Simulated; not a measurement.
# SnSe2: a relaxation, part 3 of 3

The task, for SnSe2: relax the bulk.

DFT PBE, scalar-relativistic, plane waves, PAW. The steps go on from the part before.

### Step 4. Full relaxation

The COD entry's cell or inner coordinates are ideal or old and differ from later refinements, so a difference from it is no clean test against experiment.

Input file input.yaml:

```yaml
crystal:
  lattice:
    - [3.8759195092, 0.0, 0.0]
    - [-1.9379597546, 3.356644758, 0.0]
    - [0.0, 0.0, 6.7861684704]
  atoms:
    - { symbol: Sn, position: [0.0, 0.0, 0.0] }
    - { symbol: Se, position: [0.3333333333, 0.6666666667, 0.2343330295] }
    - { symbol: Se, position: [0.6666666667, 0.3333333333, 0.7656669705] }
basis:
  ecutwfc: 420
kpoints:
  mp_grid: { grid: [12, 12, 4] }
hamiltonian:
  xc: pbe
scf:
  occupations: { method: gaussian, width: 0.02 }
output:
  forces: true
  stress: true
  eigenvalues: true
relax:
  adjacent_minimum: "off"
  f_tol: 0.005
  max_steps: 80
  cell: { stress_tol: 0.05 }
```

Command:

```console
dft run input.yaml --threads 1 --pin off --max-ram 2560MiB --backend cpu --events-out ev --progress --plain --runs-dir out
```

Output:

```text
Warning: RAYON_NUM_THREADS=1 ignored (pool sized by the plan → 1); use --threads N
Engine: dft, x86_64-unknown-linux-gnu
Pseudopotentials: kind: paw
Pseudopotential: Sn, paw, valence charge 14, recommended cutoff 420 eV (normal), Sn.paw
Pseudopotential: Se, paw, valence charge 16, recommended cutoff 420 eV (normal), Se.paw
Functional definition: PBE
  parameter kappa = 0.804
  parameter beta = 0.06672455060314922
  exchange = pbe_x(kappa = kappa, mu = beta*pi^2/3)
  correlation = pbe_c(beta = beta)
Crystal: 3 atoms, lattice volume = 88.289 Å³
Basis set: ecut = 420 eV, 1727 PW (Γ), exchange–correlation on 54×54×96 points (8 copies of the dense FFT grid, shifted against one another)
Bands: 28, of which v1, the nominal top of the filled ones, is band 23 counted from 1 (22 counted from 0)
Symmetry: 12 space group operations
Space group: P-3m1 (ITA 164), of the structure as read, at distance tolerance 4.5e-5 Å
k-points: 69 of 576
Non-local potential: Sn, projectors of the file, l = 0: 2, l = 1: 2, l = 2: 2, l = 3: 2
Non-local potential: Se, projectors of the file, l = 0: 2, l = 1: 2, l = 2: 3, l = 3: 1
PAW form: soft (Blöchl's): semilocal exchange-correlation on the pseudo side does not see the compensation charge
PAW one-centre angular grid: Sn, 590 points (default); XC on 64 Gauss nodes
PAW one-centre angular grid: Se, 590 points (default); XC on 64 Gauss nodes
Initial density: superposition of atomic densities (neutral atoms: chi_scale 0, normalization atom), corrected by the library's trained network
Initial wavefunctions: pseudopotential atomic-orbital guess
Functional: x = pbe(κ = 0.804, μ = 0.2195149727645171), c = pbe(β = 0.06672455060314922)
SCF iter   1: F=—  HF=-16963.397255 eV  |F-HF|=—  |Δ(HF+E_count)|=         —  Δρ=1.47e-3  dr2=3.53e-3  ethr=1.77e-3  ⟨swp⟩=6.9  Hψ=8712  notcnv=0
preconditioner: auto → Resta (q_TF=auto, 2.447 Å⁻¹)  ε∞=2.6  [insulator: Δε(μ)=0.716 eV  Ē_g=15.868 eV  σ=0.020 eV  W_gap=1.00  n_scr=22 (ndim 8)  ℏωp=20.2 eV  f_vac=0.169  D(μ)=0.00/eV (n_scr^D=0)  ε∞_Penn≈2.6]
SCF iter   2: F=—  HF=-16963.396141 eV  |F-HF|=—  |Δ(HF+E_count)|=   1.11e-3  Δρ=6.48e-4  dr2=1.96e-4  ethr=7.67e-6  ⟨swp⟩=2.9  Hψ=4342  notcnv=0  defer=69
SCF iter   3: F=—  HF=-16963.396277 eV  |F-HF|=—  |Δ(HF+E_count)|=   1.36e-4  Δρ=3.48e-4  dr2=5.03e-5  ethr=4.26e-7  ⟨swp⟩=2.0  Hψ=3450  notcnv=0  defer=69
SCF iter   4: F=—  HF=-16963.396347 eV  |F-HF|=—  |Δ(HF+E_count)|=   6.98e-5  Δρ=8.53e-5  dr2=4.10e-6  ethr=1.09e-7  ⟨swp⟩=2.0  Hψ=2376  notcnv=0  defer=69
SCF iter   5: F=—  HF=-16963.396354 eV  |F-HF|=—  |Δ(HF+E_count)|=   7.38e-6  Δρ=1.48e-5  dr2=2.18e-7  ethr=8.91e-9  ⟨swp⟩=2.0  Hψ=3229  notcnv=0  defer=69
SCF iter   6: F=-16963.396355 eV  HF=-16963.396355 eV  |F-HF|=7.40e-8  |Δ(HF+E_count)|=   5.95e-7  Δρ=4.92e-6  dr2=3.70e-8  ethr=2.17e-10  ⟨swp⟩=8.7  Hψ=8942  notcnv=0
SCF 1 converged in 6 iterations: F = -16963.396355 eV  dr2 = 3.70e-8
relax step   1: F+E_penalty+E_count = -16963.39635482 eV  Δ(F+E_penalty+E_count) = +0.000e0 eV  max|allowed force component| = 2.406e-2 eV/Å  Δτ_max = 0.0000 Å  P = +0.091 GPa  Ω = 88.289 Å³  (6 SCF iters, dr2 threshold 1.00e-7 eV, accepted)
Crystal: 3 atoms, lattice volume = 88.271 Å³
Basis set: ecut = 420 eV, 1751 PW (Γ), exchange–correlation on 54×54×96 points (8 copies of the dense FFT grid, shifted against one another)
Initial density: handed on by an earlier stage of this run
Initial wavefunctions: those handed on with the density
iter 1 solved again at ethr=7.64e-7 eV; its pass at ethr=3.10e-3 eV (dr2=3.52e-4 eV) is discarded
SCF iter   1: F=—  HF=-16963.396174 eV  |F-HF|=—  |Δ(HF+E_count)|=         —  Δρ=5.13e-4  dr2=3.82e-4  ethr=7.64e-7  ⟨swp⟩=2.1  Hψ=9848  notcnv=0
preconditioner: auto → Resta (q_TF=auto, 2.447 Å⁻¹)  ε∞=2.6  [insulator: Δε(μ)=0.664 eV  Ē_g=15.874 eV  σ=0.020 eV  W_gap=1.00  n_scr=22 (ndim 8)  ℏωp=20.2 eV  f_vac=0.167  D(μ)=0.00/eV (n_scr^D=0)  ε∞_Penn≈2.6]
SCF iter   2: F=—  HF=-16963.396073 eV  |F-HF|=—  |Δ(HF+E_count)|=   1.01e-4  Δρ=2.40e-4  dr2=6.63e-5  ethr=7.64e-7  ⟨swp⟩=2.0  Hψ=2226  notcnv=0
SCF iter   3: F=—  HF=-16963.396057 eV  |F-HF|=—  |Δ(HF+E_count)|=   1.63e-5  Δρ=7.23e-5  dr2=8.36e-6  ethr=1.44e-7  ⟨swp⟩=2.0  Hψ=2469  notcnv=0
SCF iter   4: F=—  HF=-16963.396056 eV  |F-HF|=—  |Δ(HF+E_count)|=   1.06e-6  Δρ=2.34e-5  dr2=5.56e-7  ethr=1.82e-8  ⟨swp⟩=2.0  Hψ=3485  notcnv=0
SCF iter   5: F=-16963.396056 eV  HF=-16963.396056 eV  |F-HF|=4.08e-8  |Δ(HF+E_count)|=   5.56e-8  Δρ=8.88e-6  dr2=7.65e-8  ethr=3.52e-10  ⟨swp⟩=5.6  Hψ=8519  notcnv=0
SCF 2 converged in 5 iterations: F = -16963.396056 eV  dr2 = 7.65e-8
relax step   2: F+E_penalty+E_count = -16963.39605579 eV  Δ(F+E_penalty+E_count) = +2.990e-4 eV  max|allowed force component| = 6.600e-2 eV/Å  Δτ_max = 0.0069 Å  P = -0.093 GPa  Ω = 88.271 Å³  energy of the carried Pulay correction = +3.273e-6 eV  (5 SCF iters, dr2 threshold 1.62e-7 eV, rejected (line search))
Crystal: 3 atoms, lattice volume = 88.376 Å³
iter 1 solved again at ethr=5.68e-7 eV; its pass at ethr=3.10e-3 eV (dr2=2.61e-4 eV) is discarded
SCF iter   1: F=—  HF=-16963.396605 eV  |F-HF|=—  |Δ(HF+E_count)|=         —  Δρ=4.34e-4  dr2=2.69e-4  ethr=5.68e-7  ⟨swp⟩=2.0  Hψ=9825  notcnv=0
preconditioner: auto → Resta (q_TF=auto, 2.447 Å⁻¹)  ε∞=2.6  [insulator: Δε(μ)=0.696 eV  Ē_g=15.882 eV  σ=0.020 eV  W_gap=1.00  n_scr=22 (ndim 8)  ℏωp=20.1 eV  f_vac=0.170  D(μ)=0.00/eV (n_scr^D=0)  ε∞_Penn≈2.6]
SCF iter   2: F=—  HF=-16963.396533 eV  |F-HF|=—  |Δ(HF+E_count)|=   7.27e-5  Δρ=1.95e-4  dr2=4.08e-5  ethr=5.68e-7  ⟨swp⟩=2.0  Hψ=2231  notcnv=0
SCF iter   3: F=—  HF=-16963.396520 eV  |F-HF|=—  |Δ(HF+E_count)|=   1.31e-5  Δρ=6.07e-5  dr2=5.34e-6  ethr=8.86e-8  ⟨swp⟩=2.0  Hψ=2417  notcnv=0
SCF iter   4: F=—  HF=-16963.396519 eV  |F-HF|=—  |Δ(HF+E_count)|=   8.92e-7  Δρ=1.84e-5  dr2=3.77e-7  ethr=1.16e-8  ⟨swp⟩=2.0  Hψ=3519  notcnv=0
SCF iter   5: F=—  HF=-16963.396518 eV  |F-HF|=—  |Δ(HF+E_count)|=   7.47e-7  Δρ=7.82e-6  dr2=5.95e-8  ethr=8.20e-10  ⟨swp⟩=2.0  Hψ=3519  notcnv=0
SCF iter   6: F=—  HF=-16963.396518 eV  |F-HF|=—  |Δ(HF+E_count)|=   3.51e-8  Δρ=1.84e-6  dr2=3.61e-9  ethr=1.29e-10  ⟨swp⟩=2.7  Hψ=3219  notcnv=0
SCF iter   7: F=—  HF=-16963.396518 eV  |F-HF|=—  |Δ(HF+E_count)|=   5.56e-9  Δρ=5.87e-7  dr2=2.81e-10  ethr=7.84e-12  ⟨swp⟩=2.0  Hψ=2829  notcnv=0
SCF iter   8: F=-16963.396518 eV  HF=-16963.396518 eV  |F-HF|=2.91e-11  |Δ(HF+E_count)|=  5.82e-10  Δρ=9.67e-8  dr2=1.06e-11  ethr=1.00e-12  ⟨swp⟩=6.9  Hψ=9353  notcnv=0
SCF 3 converged in 8 iterations: F = -16963.396518 eV  dr2 = 1.06e-11
relax step   3: F+E_penalty+E_count = -16963.39651815 eV  Δ(F+E_penalty+E_count) = -1.633e-4 eV  max|allowed force component| = 4.342e-4 eV/Å  Δτ_max = 0.0005 Å  P = +0.027 GPa  Ω = 88.376 Å³  energy of the carried Pulay correction = -1.588e-5 eV  (8 SCF iters, accepted)
[... 9 lines left out ...]
relax step   4: F+E_penalty+E_count = -16963.39667224 eV  Δ(F+E_penalty+E_count) = -1.541e-4 eV  max|allowed force component| = 1.467e-2 eV/Å  Δτ_max = 0.0046 Å  P = -0.013 GPa  Ω = 88.691 Å³  energy of the carried Pulay correction = -7.261e-5 eV  (5 SCF iters, dr2 threshold 2.95e-8 eV, accepted)
[... 12 lines left out ...]
relax step   5: F+E_penalty+E_count = -16963.39689706 eV  Δ(F+E_penalty+E_count) = -2.248e-4 eV  max|allowed force component| = 2.259e-2 eV/Å  Δτ_max = 0.0165 Å  P = -0.039 GPa  Ω = 89.629 Å³  energy of the carried Pulay correction = -2.410e-4 eV  (7 SCF iters, dr2 threshold 1.35e-8 eV, accepted)
[... 11 lines left out ...]
relax step   6: F+E_penalty+E_count = -16963.39697304 eV  Δ(F+E_penalty+E_count) = -7.599e-5 eV  max|allowed force component| = 1.466e-3 eV/Å  Δτ_max = 0.0112 Å  P = +0.006 GPa  Ω = 90.160 Å³  energy of the carried Pulay correction = -3.353e-4 eV  (6 SCF iters, dr2 threshold 3.19e-8 eV, accepted)
[... 12 lines left out ...]
relax step   7: F+E_penalty+E_count = -16963.39692742 eV  Δ(F+E_penalty+E_count) = +4.562e-5 eV  max|allowed force component| = 3.488e-3 eV/Å  Δτ_max = 0.0103 Å  P = +0.015 GPa  Ω = 90.719 Å³  energy of the carried Pulay correction = -4.341e-4 eV  (8 SCF iters, accepted)
Initial wavefunctions: pseudopotential atomic-orbital guess (no wavefunctions were taken with the density)
iter 1 solved again at ethr=1.46e-7 eV; its pass at ethr=3.10e-3 eV (dr2=6.70e-5 eV) is discarded
SCF iter   1: F=—  HF=-16963.389526 eV  |F-HF|=—  |Δ(HF+E_count)|=         —  Δρ=4.84e-4  dr2=6.30e-6  ethr=1.46e-7  ⟨swp⟩=3.1  Hψ=13791  notcnv=0
preconditioner: auto → Resta (q_TF=auto, 2.436 Å⁻¹)  ε∞=2.6  [insulator: Δε(μ)=0.702 eV  Ē_g=15.876 eV  σ=0.020 eV  W_gap=1.00  n_scr=22 (ndim 8)  ℏωp=19.9 eV  f_vac=0.194  D(μ)=0.00/eV (n_scr^D=0)  ε∞_Penn≈2.6]
SCF iter   2: F=—  HF=-16963.395274 eV  |F-HF|=—  |Δ(HF+E_count)|=   5.75e-3  Δρ=2.44e-4  dr2=1.32e-6  ethr=1.37e-8  ⟨swp⟩=2.7  Hψ=2825  notcnv=0
SCF iter   3: F=—  HF=-16963.397238 eV  |F-HF|=—  |Δ(HF+E_count)|=   1.96e-3  Δρ=6.56e-5  dr2=1.57e-7  ethr=2.87e-9  ⟨swp⟩=2.0  Hψ=2595  notcnv=0
SCF iter   4: F=—  HF=-16963.397397 eV  |F-HF|=—  |Δ(HF+E_count)|=   1.59e-4  Δρ=4.87e-6  dr2=1.33e-8  ethr=3.42e-10  ⟨swp⟩=2.0  Hψ=2484  notcnv=0
SCF iter   5: F=—  HF=-16963.397398 eV  |F-HF|=—  |Δ(HF+E_count)|=   7.53e-7  Δρ=7.73e-7  dr2=1.04e-9  ethr=2.89e-11  ⟨swp⟩=2.0  Hψ=2381  notcnv=0
SCF iter   6: F=—  HF=-16963.397398 eV  |F-HF|=—  |Δ(HF+E_count)|=   1.81e-9  Δρ=2.78e-7  dr2=1.93e-10  ethr=2.26e-12  ⟨swp⟩=2.0  Hψ=3484  notcnv=0
SCF iter   7: F=-16963.397398 eV  HF=-16963.397398 eV  |F-HF|=1.06e-10  |Δ(HF+E_count)|=  3.27e-11  Δρ=1.03e-7  dr2=1.57e-11  ethr=1.00e-12  ⟨swp⟩=4.3  Hψ=10015  notcnv=0
SCF 8 converged in 7 iterations: F = -16963.397398 eV  dr2 = 1.57e-11
relax step   8: F+E_penalty+E_count = -16963.39739758 eV  Δ(F+E_penalty+E_count) = -4.702e-4 eV  max|allowed force component| = 3.215e-3 eV/Å  Δτ_max = 0.0000 Å  P = +0.014 GPa  Ω = 90.719 Å³  stress off target by 2.74e-2 GPa  SCF on the basis re-selected at this cell (its energy is not comparable with the rows above)  (7 SCF iters)
basis re-selected at this cell: Δ(F+E_penalty+E_count) = -4.702e-4 eV, ΔP = -0.000 GPa vs the last step (what re-selecting the basis moved, of the pressure what is left beyond the Pulay correction that the steps carried, after the strain that the cell walked since its last selection, with what the two solves' SCF thresholds leave and, on support functions, any second-order correction that the steps lacked; it is no measure of the basis error at this ecutwfc). This SCF's stress stands 2.74e-2 GPa from its target on what of the cell is left free (relax.cell.stress_tol is 5.00e-2 GPa) and its largest allowed force component is 3.21e-3 eV/Å (relax.f_tol is 5.00e-3 eV/Å): within both
SCF converged after 7 iterations
Free energy (F): -16963.397398 eV
Harris-Foulkes:  -16963.397398 eV  (|F-HF|=1.06e-10)
Internal energy: -16963.397398 eV  (E = F + TS)
E sigma→0 (E₀):  -16963.397398 eV
Fermi energy:    6.248469 eV
--- Per-component energies (eV) ---
  E_band       = -950.519865
  E_kinetic    = 422.920089
  E_local      = -7024.380593  (includes V_loc(G=0)·N_el)
  E_nonlocal   = -1222.381983
  E_hartree    = 3544.149418
  E_xc         = -588.817991
  E_vxc        = -289.922931  (∫ρ·V_xc dr)
  E_paw        = -7963.793273  (= ΣΔE_a)
  E_vpaw       = 74.947639  (= ΣTr[D̂ρ^β])
  E_aug_tail   = -0.001203  (compensation charges beyond the density's cutoff)
  E_ewald      = -4131.091861
  E_smearing   = -0.000000  (= −TS)
  E_closure    = -0.000000  (closes the sum)
  Σ components = -16963.397398   (vs F -16963.397398, Δ=0.00e0)
--- Forces (eV/Å), atoms counted from 1 ---
  atom   1  Sn     0.00000000     0.00000000     0.00000000
  atom   2  Se     0.00000000    -0.00000000     0.00321480
  atom   3  Se     0.00000000     0.00000000    -0.00321480
  max |Σ_I F_I| component: 9.25e-18 eV/Å
--- Stress (GPa, compression-positive) ---
        0.007960      -0.000000       0.000000
        0.000000       0.007960       0.000000
        0.000000       0.000000       0.027370
  P = ⅓ Tr σ = 0.0144 GPa (0.144 kbar)
--- Band table (eV; the first three rows and the last of 69) ---
  k-point 0: bands = ["-40.7550", "-40.7550", "-40.7549", "-40.7549", "-40.7252", "-40.7252", "-40.7250", "-40.7250", "-40.7140", "-40.7139", "-15.2123", "-15.2123", "-15.1805", "-15.1711", "-15.1711", "-7.4539", "-6.1264", "0.1990", "5.3773", "5.4318", "5.4318", "5.7797", "5.7797", "6.9954", "8.9892", "10.4892", "10.4892", "13.0952"]
  k-point 1: bands = ["-40.7550", "-40.7550", "-40.7549", "-40.7549", "-40.7252", "-40.7252", "-40.7250", "-40.7250", "-40.7140", "-40.7139", "-15.2123", "-15.2123", "-15.1805", "-15.1711", "-15.1711", "-7.4322", "-6.1689", "0.3407", "4.8223", "5.4195", "5.4195", "5.7990", "5.7990", "7.5034", "8.9572", "10.4522", "10.4522", "13.3227"]
  k-point 2: bands = ["-40.7550", "-40.7550", "-40.7549", "-40.7549", "-40.7252", "-40.7252", "-40.7250", "-40.7250", "-40.7140", "-40.7139", "-15.2123", "-15.2123", "-15.1804", "-15.1711", "-15.1711", "-7.4092", "-6.2123", "0.4968", "4.3938", "5.4083", "5.4083", "5.8173", "5.8173", "7.8870", "8.9068", "10.4159", "10.4159", "13.6245"]
  k-point 68: bands = ["-40.7547", "-40.7547", "-40.7547", "-40.7547", "-40.7253", "-40.7252", "-40.7252", "-40.7250", "-40.7137", "-40.7137", "-15.2234", "-15.2234", "-15.1721", "-15.1721", "-15.1542", "-5.6732", "-5.6732", "-1.0856", "2.3031", "2.3031", "2.7058", "5.3086", "5.3086", "7.8929", "10.6972", "10.6972", "12.1234", "14.1790"]
--- Relaxed structure (7 steps of the walk, 6 accepted, 1 SCFs on fresh bases) ---
  F+E_penalty+E_count = -16963.39739758 eV   max|allowed force component| = 3.215e-3 eV/Å   (the final SCF, on the basis selected at the relaxed cell)
  cell:  # Å, volume = 90.7191 Å³
    - [3.871746814806221, 7.316832321312114e-34, 1.4244772731336297e-17]
    - [-1.9358734074031105, 3.353031098643672, -3.561193182834089e-18]
    - [2.49405147211712e-17, 7.19970644399799e-18, 6.9880218198694815]
  atoms:
    - { symbol: Sn, position: [-1.2634523273183026e-34, -2.689529951839898e-36, 3.7092061506874214e-68] }
    - { symbol: Se, position: [0.3333333333333333, 0.6666666666666666, 0.2281493201569422] }
    - { symbol: Se, position: [0.6666666666666666, 0.3333333333333333, 0.7718506798430579] }
```

It took 2.9 min on 1 thread of Intel Xeon at 2.50GHz (Skylake/Cascade Lake), shared host; peak memory 0.47 GiB.

Relaxation path:

| step | energy from step 1 (eV/cell) | largest force component (eV/Å) | pressure (GPa) | volume (Å³) |
| --- | --- | --- | --- | --- |
| 1 | 0.0000 | 0.0241 | 0.09 | 88.29 |
| 2 | 0.0003 | 0.0660 | -0.09 | 88.27 |
| 3 | -0.0002 | 0.0004 | 0.03 | 88.38 |
| 4 | -0.0003 | 0.0147 | -0.01 | 88.69 |
| 5 | -0.0005 | 0.0226 | -0.04 | 89.63 |
| 6 | -0.0006 | 0.0015 | 0.01 | 90.16 |
| 7 | -0.0006 | 0.0035 | 0.01 | 90.72 |
| 8 | -0.0010 | 0.0032 | 0.01 | 90.72 |

Step 1 is the start. Step 8 repeats the geometry before it on a plane-wave basis chosen anew for that cell, so its energy need not be comparable with the rows above. Step 2 was tried and not accepted.

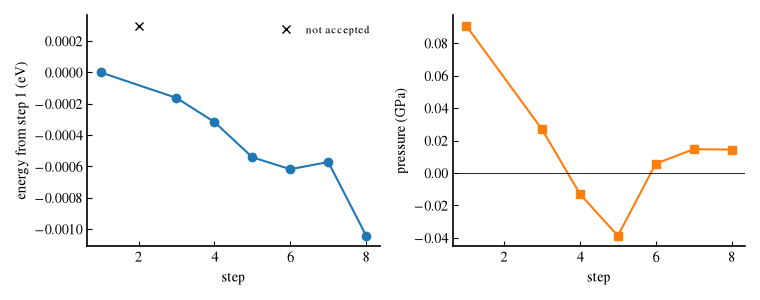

Energy and pressure along the relaxation.

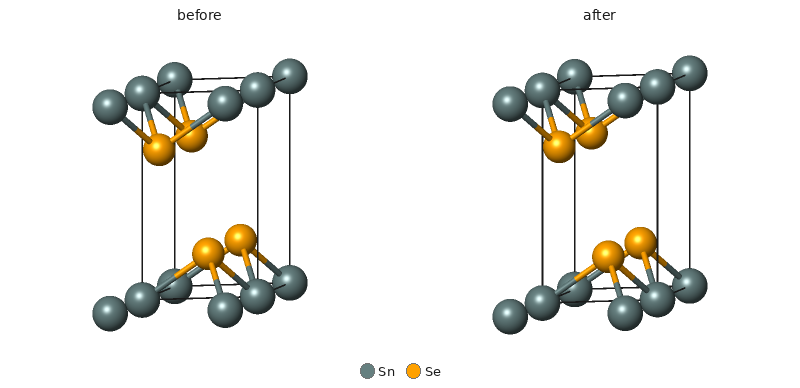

The structure before (left) and after (right) the relaxation, drawn at the same scale.

|  | before | after | change |
| --- | --- | --- | --- |
| a (Å) | 3.876 | 3.872 | -0.1 % |
| b (Å) | 3.876 | 3.872 | -0.1 % |
| c (Å) | 6.786 | 6.988 | +3.0 % |
| volume (Å³/atom) | 29.43 | 30.24 | +2.8 % |
| shortest distance (Å) | 2.745 | 2.746 | 0.0 % |
| space group (0.01 Å) | P-3m1 | P-3m1 | same |

Forces and stress were held to the start's 12 operations: a distortion of lower symmetry was not tested.

### Step 5. Summary of results

This closing draws on all 3 parts. Changes of volume or cell count from the first structure of part 1.

| quantity | value |
| --- | --- |
| bulk: relaxed cell | a = 3.872 Å, b = 3.872 Å, c = 6.988 Å, α = 90.00°, β = 90.00°, γ = 120.00° |
| bulk: space group (0.01 Å) | P-3m1 (No. 164) |
| bulk: volume | 30.24 Å³/atom |
| bulk: formation energy (elements from runs with the same settings, not shown) | -0.34 eV/atom |

**Reading.** Relaxation raised the bulk's volume by 17.5 %. The shape changed too: the edges of the input's cell moved by +1.6, +1.6, +13.9 %. Against the measured lattice constant a of SnSe2, 3.811 Å (a printed reference work, data compilation), the calculated 3.872 Å is off by +1.6 %. 1 more, off the median of the measured values, is set aside. Against the measured lattice constant c of SnSe2, 6.137 Å (powder; “Spacing Dependent and Doping Independent Superconductivity in Intercalated 1T Two Dimensional SnSe2”, 2019, arxiv:1903.08036), the calculated 6.988 Å is off by +13.9 %. So large a difference can come from the functional (as between layers that it hardly binds), but also from another choice of axes, another phase or a misread value. 2 values of this kind are on record in papers (6.12 to 6.137 Å); this one was drawn at random among those near their median. That is the cell relaxed with PBE, without thermal expansion or zero-point motion. This level has no dispersion term, which layered crystals need along their stacking axis. Layers here are held mostly by dispersion, which this level lacks, so their spacing and the stiffness across them are unreliable there.
